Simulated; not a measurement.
**doublet [NF3]+: levels of theory compared**

Aim: a comparison of 4 runs (UB3LYP/6-31G*, UPBE/cc-pVTZ, UCCSD(T)/cc-pVTZ) of doublet [NF3]+. 

Program for the calculation: unnamed code.

22 further runs of the same task are left out: 22 set aside as unsound or not needed.

**What is known from experiment.**

NF₃ is a trigonal pyramid with three equivalent N–F single bonds and a lone pair on nitrogen. Reference works give the bond length as 1.371 Å [4], 1.37 Å [5] and 1.36 ± 0.02 Å [6], and the F–N–F angle as 102.1° [5], 102.3° [7] and 102.5 ± 1.5° [6]. These compiled geometries are a guide rather than a fine test.

The compiled rotational constants are more precise: B₀ = 0.356282 cm⁻¹ for the ¹⁴N species [9], and 10680.96 MHz perpendicular to the symmetry axis, from rotational spectroscopy [10]. After conversion of units they agree to about one part in 10⁵. A bond length of 1.371 Å with an angle of 102.1° reproduces them to about 0.1%, whereas 1.36 Å with 102.5° gives a constant more than 1% too large, though still within the uncertainty of that bond length.

Two compiled fundamentals belong to the N–F stretches: ν₁, the symmetric one, at 1032 cm⁻¹ and ν₃, the degenerate one, at 905 cm⁻¹ [13].

The mean N–F bond energy is compiled as 66.7 kcal/mol [8]. Removing the first fluorine, NF₃ → NF₂ + F, takes 58.4 ± 4.4 kcal/mol [3], a different quantity. This was derived through a thermochemical cycle from the N₂F₄ dissociation enthalpy, measured by mass spectrometry, and literature formation enthalpies, among them −29.7 ± 1.8 kcal/mol for NF₃, quoted from earlier work [3].

For the formation enthalpy of the gas, reference works give a standard value of −132.1 kJ/mol [1], about −32 kcal/mol, and −30.06 ± 0.3 kcal/mol for the ideal gas at 0 K [2]. The gap between these two has the sign and rough size expected for warming from 0 K to room temperature. Putting the standard value into the cycle would raise the first dissociation energy by about 2 kcal/mol, well inside its uncertainty.

A static calculation should give harmonic stretching wavenumbers roughly 20 cm⁻¹ above the fundamentals, an equilibrium rotational constant slightly above B₀, and an atomisation energy larger by the zero-point energy, roughly 6 kcal/mol.

The compiled dipole moments are small and close together: 0.23 D [5], 0.235 D [11] and 0.24 D [12]. Reference works also give a ¹⁴N quadrupole coupling with a magnitude of 7.07 MHz in the gas [14] (the constant along the symmetry axis is negative) and an average ground-state dipole polarizability of 3.62 × 10⁻²⁴ cm³ [15]. The latter is a static value that likely includes a vibrational part, so a purely electronic polarizability should come out clearly lower. The compiled first ionisation energy, 13.2 eV [16], is an old value; the modern one is near 13 eV.

Sources

[1] a printed reference work, on standard thermodynamic data of inorganic substances
[2] a printed reference work, on enthalpies of formation of small gas molecules
[3] "Mass Spectrometric Study of NF2, NF3, N2F2, and N2F4" (1961, doi:10.6028/jres.065A.041)
[4] a printed reference work, on bond lengths, covalent radii and electronegativity differences
[5] a printed reference work, on dipole moments and bond data of small molecules
[6] a printed reference work, on bond lengths and angles of inorganic molecules
[7] a printed reference work, on bond angles and electron pair repulsion in molecules
[8] a printed reference work, on polar covalence and bond energies of gaseous halides
[9] a printed reference work, on rotational constants and geometries of four-atomic molecules
[10] a printed reference work, on rotational energy levels of symmetric rotor molecules
[11] a printed reference work, on permittivity and dipole moments of gases
[12] a printed reference work, on molecular shape and dipole moments of molecules
[13] a printed reference work, on rotational constants, vibrational frequencies and rotation barriers of molecules
[14] a printed reference work, on nuclear quadrupole resonance of inorganic compounds
[15] a printed reference work, on average electric dipole polarizabilities of molecules
[16] a printed reference work, on ionisation energies of atoms and small molecules

The runs below aren't set against these values.

**1. The system as given**

The species is [NF3]+ (4 atoms), meant as a doublet with charge +1. SMILES of the parent species: `FN(F)F`. The coordinates come from a PBE0-D4/def2-TZVP relaxation. That shape belongs to the parent species and isn't relaxed for this state.

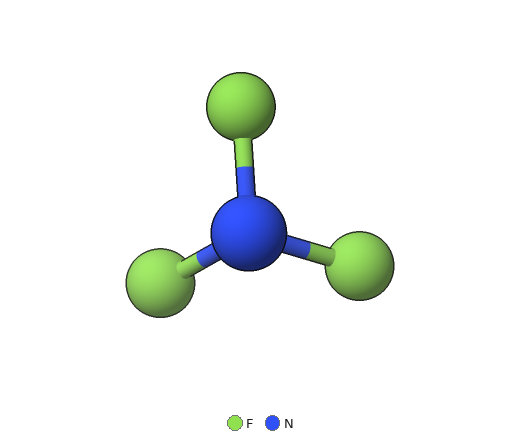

Viewed from a chosen angle; fluorine green, nitrogen blue.

**2. A single-point energy at UB3LYP/6-31G(d) (spherical functions) (run 1)**

Input file run.yaml:

```yaml
crystal:
  periodic: [false, false, false]
  atoms:
    - {symbol: F, position_ang: [0.614010, 0.000340, 1.066930]}
    - {symbol: N, position_ang: [0.353420, -0.074150, -0.266250]}
    - {symbol: F, position_ang: [-0.636280, -1.006490, -0.312240]}
    - {symbol: F, position_ang: [-0.331150, 1.080310, -0.488440]}
basis:
  gaussian: {orbitals: 6-31G_st_-spherical.json}
accuracy: high
magnetization: {spin_polarized: true, initial_magnetization: 1}
total_charge: 1
hamiltonian: {xc: {name: B3LYP}}
output: {orbitals: {seedname: orbitals}}
```

The basis set 6-31G* is read from a file made from the Basis Set Exchange's data (not shown).

On the command line:

```bash
$ dft run run.yaml --threads 1 --pin off --max-ram 3480MiB --events-out events.jsonl --progress --plain --runs-dir runs
```

What it wrote:

```text
Warning: RAYON_NUM_THREADS=1 ignored (pool sized by the plan → 1); use --threads N
Functional definition: B3LYP
  name "B3LYP"
  parameter a0 = 0.2
  parameter ax = 0.72
  parameter ac = 0.81
  exchange = (1 - a0 - ax)*slater_x + ax*b88_x + a0*exact_x
  correlation = (1 - ac)*vwn_rpa_c + ac*lyp_c
1204 factors; integrals over basis functions are off by at most 2.5e-9 eV
mean field evaluation 1: about -9614.8531 eV, gradient 4.7e1 eV
mean field evaluation 2: about -9586.9495 eV, gradient 1.1e2 eV
mean field evaluation 4: about -9621.4701 eV, gradient 2.4e0 eV
mean field evaluation 8: about -9621.6282 eV, gradient 1.1e-1 eV
mean field evaluation 16: about -9621.6283 eV, gradient 4.0e-4 eV
mean field -9621.62833610 eV, -353.5883195777 hartree, gradient 1.5e-8 eV, S^2 0.756930; 0 other end points of the search recorded, 0 dependent functions left out
reference -9621.62835160 eV, -353.5883201475 hartree; 17, 16 occupied and 39, 40 virtual orbitals, 1204 factors
Total energy: -9621.62835160 eV, -353.5883201475 hartree
```

Run time: 2.5 s. Hardware: 1 thread of Intel Xeon 6975P-C (Granite Rapids), shared host; peak memory 0.21 GiB.

**3. A single-point energy at UB3LYP/6-31G(d) (Cartesian functions) (run 2)**

Input file job.yaml:

```yaml
crystal:
  periodic: [false, false, false]
  atoms:
    - symbol: F
      position_ang: [0.614010, 0.000340, 1.066930]
    - symbol: "N"
      position_ang: [0.353420, -0.074150, -0.266250]
    - symbol: F
      position_ang: [-0.636280, -1.006490, -0.312240]
    - symbol: F
      position_ang: [-0.331150, 1.080310, -0.488440]
basis:
  gaussian:
    orbitals: "6-31G*"
total_charge: 1
magnetization:
  spin_polarized: true
  initial_magnetization: 1
hamiltonian:
  xc: {name: B3LYP}
accuracy: high
output:
  orbitals: {seedname: orbitals}
```

On the command line:

```bash
$ dft run job.yaml --threads 1 --pin off --max-ram 3480MiB --events-out events.jsonl --progress --plain --runs-dir runs
```

What it wrote, cut to the lines that bear on the results:

```text
Warning: RAYON_NUM_THREADS=1 ignored (pool sized by the plan → 1); use --threads N
[... 7 set-up lines as earlier in the session ...]
1229 factors; integrals over basis functions are off by at most 3.0e-9 eV
mean field evaluation 1: about -9615.1029 eV, gradient 4.7e1 eV
mean field evaluation 2: about -9587.3368 eV, gradient 1.1e2 eV
mean field evaluation 4: about -9621.6742 eV, gradient 2.4e0 eV
mean field evaluation 8: about -9621.7406 eV, gradient 8.4e-2 eV
mean field evaluation 16: about -9621.7406 eV, gradient 2.4e-4 eV
mean field -9621.74063080 eV, -353.5924463320 hartree, gradient 2.5e-8 eV, S^2 0.756953; 0 other end points of the search recorded, 0 dependent functions left out
reference -9621.74064630 eV, -353.5924469016 hartree; 17, 16 occupied and 43, 44 virtual orbitals, 1229 factors
Total energy: -9621.74064630 eV, -353.5924469016 hartree
```

It took 2.6 s on 1 thread of Intel Xeon 6975P-C (Granite Rapids), shared host; peak memory 0.22 GiB.

Run 3 isn't shown in full; the table further down has it.

**4. A single-point energy at UCCSD(T)/cc-pVTZ (run 4)**

Input file run.yaml:

```yaml
crystal:
  periodic: [false, false, false]
  atoms:
    - {symbol: F, position_ang: [0.614010, 0.000340, 1.066930]}
    - {symbol: "N", position_ang: [0.353420, -0.074150, -0.266250]}
    - {symbol: F, position_ang: [-0.636280, -1.006490, -0.312240]}
    - {symbol: F, position_ang: [-0.331150, 1.080310, -0.488440]}
basis:
  gaussian: {orbitals: cc-pVTZ}
total_charge: 1
magnetization: {spin_polarized: true, initial_magnetization: 1}
correlation: {method: ccsd_t, frozen_orbitals: {F: 1, "N": 1}}
accuracy: high
scf: {omitted_lower_state_checks: [cluster_reference, increment]}
```

On the command line:

```bash
$ dft run run.yaml --threads 1 --pin off --max-ram 3480MiB --events-out events.jsonl --progress --plain --runs-dir runs
```

What it wrote:

```text
Warning: RAYON_NUM_THREADS=1 ignored (pool sized by the plan → 1); use --threads N
[... 13 lines left out ...]
4 core orbitals not correlated: weight in the atoms' cores, before any rotation towards them, 1.000 or more for the frozen orbitals, at most 0.000 for the correlated occupied ones
[... 30 lines left out ...]
Total energy: -9610.73705851 eV, -353.1880725087 hartree
Checks for a lower state left out: cluster_reference, increment
```

It took 2 min on 1 thread of Intel Xeon 6975P-C (Granite Rapids), shared host; peak memory 2.8 GiB.

**5. All runs side by side**

| run | level | Cartesian functions | frozen core orbitals | energy (Eh) | HOMO energy (eV) | LUMO energy (eV) | ⟨S²⟩ | wall time |
| --- | --- | --- | --- | --- | --- | --- | --- | --- |
| 1 | UB3LYP/6-31G* (spherical functions) | no | – | -353.588320 | -20.57 | -16.60 | 0.757 | 2.5 s |
| 2 | UB3LYP/6-31G* (Cartesian functions) | yes | – | -353.592447 | -20.58 | -16.61 | 0.757 | 2.6 s |
| 3 | UPBE/cc-pVTZ | no | – | -353.435531 | -18.84 | -17.39 | 0.753 | 5.1 s |
| 4 | UCCSD(T)/cc-pVTZ | no | 4 | -353.188073 | – | – | 0.782 | 2 min |

**6. Results**

```
                                          quantity          value
                               run 4: total energy  -353.18807 Eh
run 4: correlation energy (4 core orbitals frozen)     -989.0 mEh
                             run 4: (T) correction     -39.76 mEh
          run 4: ⟨S²⟩ of the reference determinant          0.782
                              run 4: T1 diagnostic          0.028
```

In words: Totals of different functionals can't be ranked against each other. All runs together took 2.2 min, the longest 2 min.
